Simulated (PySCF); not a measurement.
**Cl₂: electronic structure in real space**

Aim: take Cl₂ and localise its valence orbitals, analyse its density (charges, bond critical points, surface potential), see where an electron leaves and enters, compute its lowest excited states and pull one bond apart with RHF, UHF and CASSCF.

Method: levels as typed in each script, gas phase, geometry from GFN2-xTB; program: PySCF 2.14.0.

**What is known from experiment.**

Molecular chlorine, $\mathrm{Cl_2}$: measured properties

Chlorine is a diatomic gas under ordinary conditions. The values below are compiled ones from reference works and describe the gaseous molecule.

Spectroscopy gives an equilibrium bond length of $0.1989\ \mathrm{nm}$ [7]. Another compilation has $1.99\ \text{Å}$ [2], and an old value from band spectra is $1.98\ \text{Å}$ [8]. The harmonic constant of the stretching vibration is listed as $559.7\ \mathrm{cm^{-1}}$ [2]. An older spectroscopic value of $564.9\ \mathrm{cm^{-1}}$ [7] is doubtful, since it lies above the usual harmonic constant of about $560\ \mathrm{cm^{-1}}$, and the observed fundamental is lower still.

The spectroscopic dissociation energy $D_0$ is $2.481\ \mathrm{eV}$ [7]. The bond dissociation energy at $298\ \mathrm{K}$, from thermochemical data, is $58.2\ \mathrm{kcal/mol}$ [5], or about $2.5\ \mathrm{eV}$; the same figure is also tabulated simply as the bond energy [6]. The value at $298\ \mathrm{K}$ is expected to exceed $D_0$ by about $0.04\ \mathrm{eV}$, because it includes the thermal enthalpy of the atoms and the molecule. A static calculation without spin-orbit coupling should give a well deeper than $D_0$ by roughly $0.1\ \mathrm{eV}$, about one third of it from zero-point energy and the rest from the spin-orbit lowering of the two free atoms.

The first ionization energy is given as $11.48 \pm 0.01\ \mathrm{eV}$ [1] and as $11.50\ \mathrm{eV}$ [2]. For the electron affinity there are two older values, $2.44\ \mathrm{eV}$ [13] and $2.5\ \mathrm{eV}$ [12]. Both are close to the accepted adiabatic affinity of about $2.4\ \mathrm{eV}$; the vertical affinity is much smaller, as the bond lengthens considerably in the anion.

The mean polarizability volume is $4.50\ \text{Å}^3$ from molar refraction [11]. Other compiled values are $4.6 \times 10^{-30}\ \mathrm{m^3}$ [10] and an older $46.1 \times 10^{-25}\ \mathrm{cm^3}$ [9], which agree with each other at about $4.6\ \text{Å}^3$.

The molar heat capacity of the gas at constant pressure is $34.13\ \mathrm{J\,K^{-1}\,mol^{-1}}$ at $288.15\ \mathrm{K}$ and $1\ \mathrm{atm}$ [4]. At constant volume it is $6.01\ \mathrm{cal\,K^{-1}\,mol^{-1}}$ at room temperature [3], slightly below the usual value of roughly $6.1$ in the same unit.

Sources

[1] a printed reference work, on ionization potentials of molecular species
[2] a printed reference work, on atomic polarizabilities and spectroscopic constants of diatomic molecules
[3] a printed reference work, on kinetic theory and specific heats of gases
[4] a printed reference work, on heat capacities of gases and energy equipartition
[5] a printed reference work, on bond dissociation energies of gaseous molecules
[6] a printed reference work, on lone pairs, electronegativity and diatomic bond energies
[7] a printed reference work, on molecular spectroscopy data for small molecules
[8] a printed reference work, on interatomic potentials and constants of diatomic molecules
[9] a printed reference work, on high-pressure gas chromatography with supercritical mobile phases
[10] a printed reference work, on induced dipole interactions and molecular polarizabilities
[11] a printed reference work, on dipole moments and polarizabilities of small molecules
[12] a printed reference work, on ionization and excitation processes in gas plasmas
[13] a printed reference work, on molecular dipole moments, polarizabilities and electron affinities

The runs below aren't set against these values.

### 1 The system as given

SMILES `ClCl`, 2 atoms, charge 0, spin multiplicity 1.

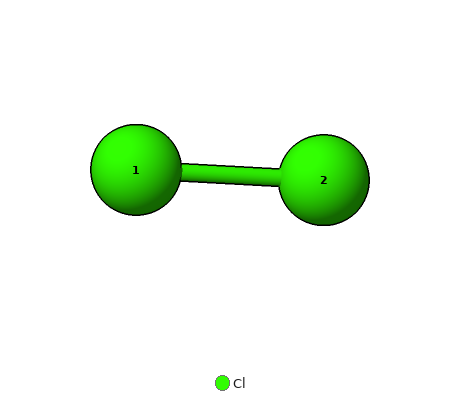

The structure; chlorine green; atoms are numbered from 1 in the order of the file.

Geometry (Å):

```mol
Cl2
  3D, bonds by distance, orders not assigned

  2  1  0  0  0  0  0  0  0  0999 V2000
    1.0084    0.0000    0.0000 Cl  0  0
   -1.0084    0.0000    0.0000 Cl  0  0
  1  2  8  0
M  END
```

### 2 Localised orbitals (PBE/def2-tzvp)

input.py

```python
import numpy as np
from pyscf import gto, scf, dft, lo
from pyscf.data.elements import chemcore

def solve(mol, dm0=None, hcore=None):
    mf = (dft.UKS if mol.spin else dft.RKS)(mol, xc='pbe')
    mf.grids.level = 3
    mf = mf.density_fit(auxbasis='def2-universal-jkfit')
    mf.conv_tol, mf.max_cycle = 1e-8, 80
    if hcore is not None:
        mf.get_hcore = lambda *args: hcore
    mf.kernel(dm0)
    if not mf.converged:
        mf = mf.newton().run(mf.mo_coeff, mf.mo_occ, max_cycle=30)
    assert mf.converged, 'SCF not converged'
    return mf

mol = gto.M(atom='''
Cl     1.00843     0.00000     0.00000
Cl    -1.00843     0.00000     0.00000
''', basis='def2-tzvp', charge=0, spin=0, verbose=4)
mf = solve(mol)
occ_all = mf.mo_coeff[:, mf.mo_occ > 0]
occ = occ_all[:, chemcore(mol):]
bo = lo.Boys(mol, occ)
loc = bo.kernel()
for _ in range(5):
    new, stable = bo.stability(return_status=True)
    if stable:
        break
    loc = bo.kernel(new)
fock, s = mf.get_fock(), mf.get_ovlp()
ortho = lo.orth_ao(mol, 'meta_lowdin')
labels = mol.ao_labels(fmt=None)
vir = loc[:, :0]
both = np.hstack([loc, vir])
p = (ortho.T @ s @ both) ** 2
pop = np.array([p[[l[0] == a for l in labels]].sum(0) for a in range(mol.natm)])
spd = np.array([[p[[l[0] == a and l[2][-1] == k for l in labels]].sum(0) for k in 'spd'] for a in range(mol.natm)])
eps = np.einsum('pi,pq,qi->i', both, fock, both)
for i in np.argsort(eps):
    top = np.argsort(-pop[:, i])[:3]
    print('%3d %s %9.4f Eh ' % (i + 1, 'occ' if i < loc.shape[1] else 'vir', eps[i]), '  '.join('%s%d %.3f' % (mol.atom_symbol(a), a + 1, pop[a, i]) for a in top))
np.savez('result.npz', c=both, nocc=loc.shape[1], pop=pop, spd=spd, eps=eps, e=mf.e_tot)
```

The run is started by

```console
$ OMP_NUM_THREADS=1 python input.py
```

The program printed:

```text
[ENV] PYSCF_TMPDIR <dir>
[ENV] PYSCF_MAX_MEMORY 1650
[INPUT] verbose = 4
[INPUT] num. atoms = 2
[INPUT] num. electrons = 34
[INPUT] charge = 0
[INPUT] spin (= nelec alpha-beta = 2S) = 0
[INPUT] symmetry False subgroup None
[INPUT] Mole.unit = angstrom
[INPUT] Symbol           X                Y                Z      unit          X                Y                Z       unit  Magmom
[INPUT]  1 Cl     1.008430000000   0.000000000000   0.000000000000 AA    1.905656515795   0.000000000000   0.000000000000 Bohr   0.0
[INPUT]  2 Cl    -1.008430000000   0.000000000000   0.000000000000 AA   -1.905656515795   0.000000000000   0.000000000000 Bohr   0.0

nuclear repulsion = 75.8268863262101
number of shells = 26
number of NR pGTOs = 126
number of NR cGTOs = 74
basis = def2-tzvp
ecp = {}

******** <class 'pyscf.df.df_jk.DFRKS'> ********
method = DFRKS
initial guess = minao
damping factor = 0
level_shift factor = 0
DIIS = <class 'pyscf.scf.diis.CDIIS'>
diis_start_cycle = 1
diis_space = 8
diis_damp = 0
SCF conv_tol = 1e-08
SCF conv_tol_grad = None
SCF max_cycles = 80
direct_scf = False
XC library pyscf.dft.libxc version 7.0.0
    S. Lehtola, C. Steigemann, M. J.T. Oliveira, and M. A.L. Marques.,  SoftwareX 7, 1–5 (2018)
XC functionals = pbe
    J. P. Perdew, K. Burke, and M. Ernzerhof.,  Phys. Rev. Lett. 77, 3865 (1996)
    J. P. Perdew, K. Burke, and M. Ernzerhof.,  Phys. Rev. Lett. 78, 1396 (1997)
    J. P. Perdew, K. Burke, and M. Ernzerhof.,  Phys. Rev. Lett. 77, 3865 (1996)
    J. P. Perdew, K. Burke, and M. Ernzerhof.,  Phys. Rev. Lett. 78, 1396 (1997)
radial grids:
    Treutler-Ahlrichs [JCP 102, 346 (1995); DOI:10.1063/1.469408] (M4) radial grids

becke partition: Becke, JCP 88, 2547 (1988); DOI:10.1063/1.454033
pruning grids: <function nwchem_prune at 0x7b60e318f600>
grids dens level: 3
symmetrized grids: False
atomic radii adjust function: <function treutler_atomic_radii_adjust at 0x7b60e318fba0>
small_rho_cutoff = 0
Set gradient conv threshold to 0.0001
Initial guess from minao.
tot grids = 37760
init E= -920.1383746502
  HOMO = -0.292246238053819  LUMO = -0.165516097037948  gap/eV = 3.44850
cycle= 1 E= -920.017586028715  delta_E= 0.121  |g|= 0.153  |ddm|= 1.29
  HOMO = -0.259208254805148  LUMO = -0.156460599678574  gap/eV = 2.79591
cycle= 2 E= -920.020597069176  delta_E= -0.00301  |g|= 0.0495  |ddm|= 0.152
  HOMO = -0.268725604550847  LUMO = -0.161826130228075  gap/eV = 2.90888
cycle= 3 E= -920.021010107018  delta_E= -0.000413  |g|= 0.0263  |ddm|= 0.0628
  HOMO = -0.268280973806366  LUMO = -0.161342601535196  gap/eV = 2.90994
cycle= 4 E= -920.021151518212  delta_E= -0.000141  |g|= 0.00496  |ddm|= 0.0181
  HOMO = -0.267585672196453  LUMO = -0.160608352593265  gap/eV = 2.91100
cycle= 5 E= -920.021156814615  delta_E= -5.3e-06  |g|= 0.000533  |ddm|= 0.00476
  HOMO = -0.26762558609134  LUMO = -0.160636860545367  gap/eV = 2.91131
cycle= 6 E= -920.021156883359  delta_E= -6.87e-08  |g|= 1.75e-05  |ddm|= 0.000365
  HOMO = -0.267628410534249  LUMO = -0.160641469433557  gap/eV = 2.91126
cycle= 7 E= -920.021156883441  delta_E= -8.19e-11  |g|= 1.77e-06  |ddm|= 2.19e-05
  HOMO = -0.267627750608212  LUMO = -0.160640701228633  gap/eV = 2.91127
Extra cycle  E= -920.021156883439  delta_E= 1.36e-12  |g|= 2.36e-06  |ddm|= 3.96e-06
converged SCF energy = -920.021156883439

******** <class 'pyscf.lo.boys.Boys'> ********
conv_tol = 1e-06
conv_tol_grad = None
max_cycle = 100
max_stepsize = 0.05
max_iters = 20
kf_interval = 5
kf_trust_region = 5
ah_start_tol = 1000000000.0
ah_start_cycle = 1
ah_level_shift = 0
ah_conv_tol = 1e-12
ah_lindep = 1e-14
ah_max_cycle = 40
ah_trust_region = 3
init_guess = atomic
algorithm = ciah
Set conv_tol_grad to 0.000316228
Init f(x)= 27.860005519819  |g|= 8.78105
macro= 1  f(x)= 26.513002381762  delta_f= -1.347  |g|= 8.78105  1 KF 4 Hx
macro= 2  f(x)= 25.602709685804  delta_f= -0.910293  |g|= 6.41023  1 KF 4 Hx
macro= 3  f(x)= 25.514279538223  delta_f= -0.0884301  |g|= 1.9947  1 KF 3 Hx
macro= 4  f(x)= 25.514254476193  delta_f= -2.5062e-05  |g|= 0.0336596  1 KF 2 Hx
macro= 5  f(x)= 25.514254476193  delta_f= 0  |g|= 1.54329e-05  1 KF 1 Hx
macro X = 5  f(x)= 25.514254476193  |g|= 1.54329e-05  10 intor 5 KF 14 Hx
stability: lowest eigs of H = [-10.6502924  -10.6502924  -10.61113763]
Boys wavefunction has an internal instability

******** <class 'pyscf.lo.boys.Boys'> ********
conv_tol = 1e-06
conv_tol_grad = None
max_cycle = 100
max_stepsize = 0.05
max_iters = 20
kf_interval = 5
kf_trust_region = 5
ah_start_tol = 1000000000.0
ah_start_cycle = 1
ah_level_shift = 0
ah_conv_tol = 1e-12
ah_lindep = 1e-14
ah_max_cycle = 40
ah_trust_region = 3
init_guess = atomic
algorithm = ciah
Set conv_tol_grad to 0.000316228
Init f(x)= 22.840655288593  |g|= 2.49728
macro= 1  f(x)= 21.991828031425  delta_f= -0.848827  |g|= 3.7968  3 KF 17 Hx
macro= 2  f(x)= 21.943837023221  delta_f= -0.047991  |g|= 0.0128336  4 KF 9 Hx
macro= 3  f(x)= 21.943836243549  delta_f= -7.79672e-07  |g|= 0.000155286  2 KF 4 Hx
macro X = 3  f(x)= 21.943836243549  |g|= 0.000155286  6 intor 9 KF 30 Hx
stability: lowest eigs of H = [-1.28400011e-13  7.75083254e-09  7.04172581e+00]
Boys wavefunction is stable in the internal stability analysis
  1 occ   -0.6069 Eh  Cl2 0.500  Cl1 0.500
  3 occ   -0.4405 Eh  Cl1 0.996  Cl2 0.004
  7 occ   -0.4405 Eh  Cl2 0.996  Cl1 0.004
  5 occ   -0.4405 Eh  Cl1 0.996  Cl2 0.004
  6 occ   -0.4405 Eh  Cl2 0.996  Cl1 0.004
  2 occ   -0.4405 Eh  Cl2 0.996  Cl1 0.004
  4 occ   -0.4405 Eh  Cl1 0.996  Cl2 0.004
```

Run time: 2.1 s. Hardware: 1 thread of Intel Xeon 6975P-C (Granite Rapids), shared host; peak memory 0.23 GiB.

### 3 What the saved matrices give

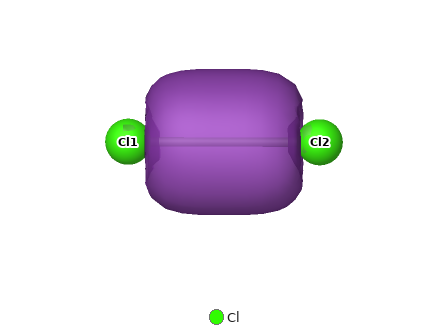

Foster–Boys orbitals, occupied; each surface holds about 70 % of the orbital's density. Energies are diagonal elements of the Fock matrix.

What does this orbital represent?

σ bond Cl2–Cl1 (Cl2 50 %, Cl1 50 %; −16.5 eV).

Foster–Boys orbitals, occupied:

- σ bond Cl2–Cl1 (Cl2 50 %, Cl1 50 %; −16.5 eV)
- lone pair on Cl1 (sp2.3-type) (Cl1 100 %; −12.0 eV)
- lone pair on Cl2 (sp2.3-type) (Cl2 100 %; −12.0 eV)
- lone pair on Cl1 (sp2.3-type) (Cl1 100 %; −12.0 eV)
- lone pair on Cl2 (sp2.3-type) (Cl2 100 %; −12.0 eV)
- lone pair on Cl2 (sp2.3-type) (Cl2 100 %; −12.0 eV)
- lone pair on Cl1 (sp2.3-type) (Cl1 100 %; −12.0 eV)

(Part 1 of 4 ends here.)
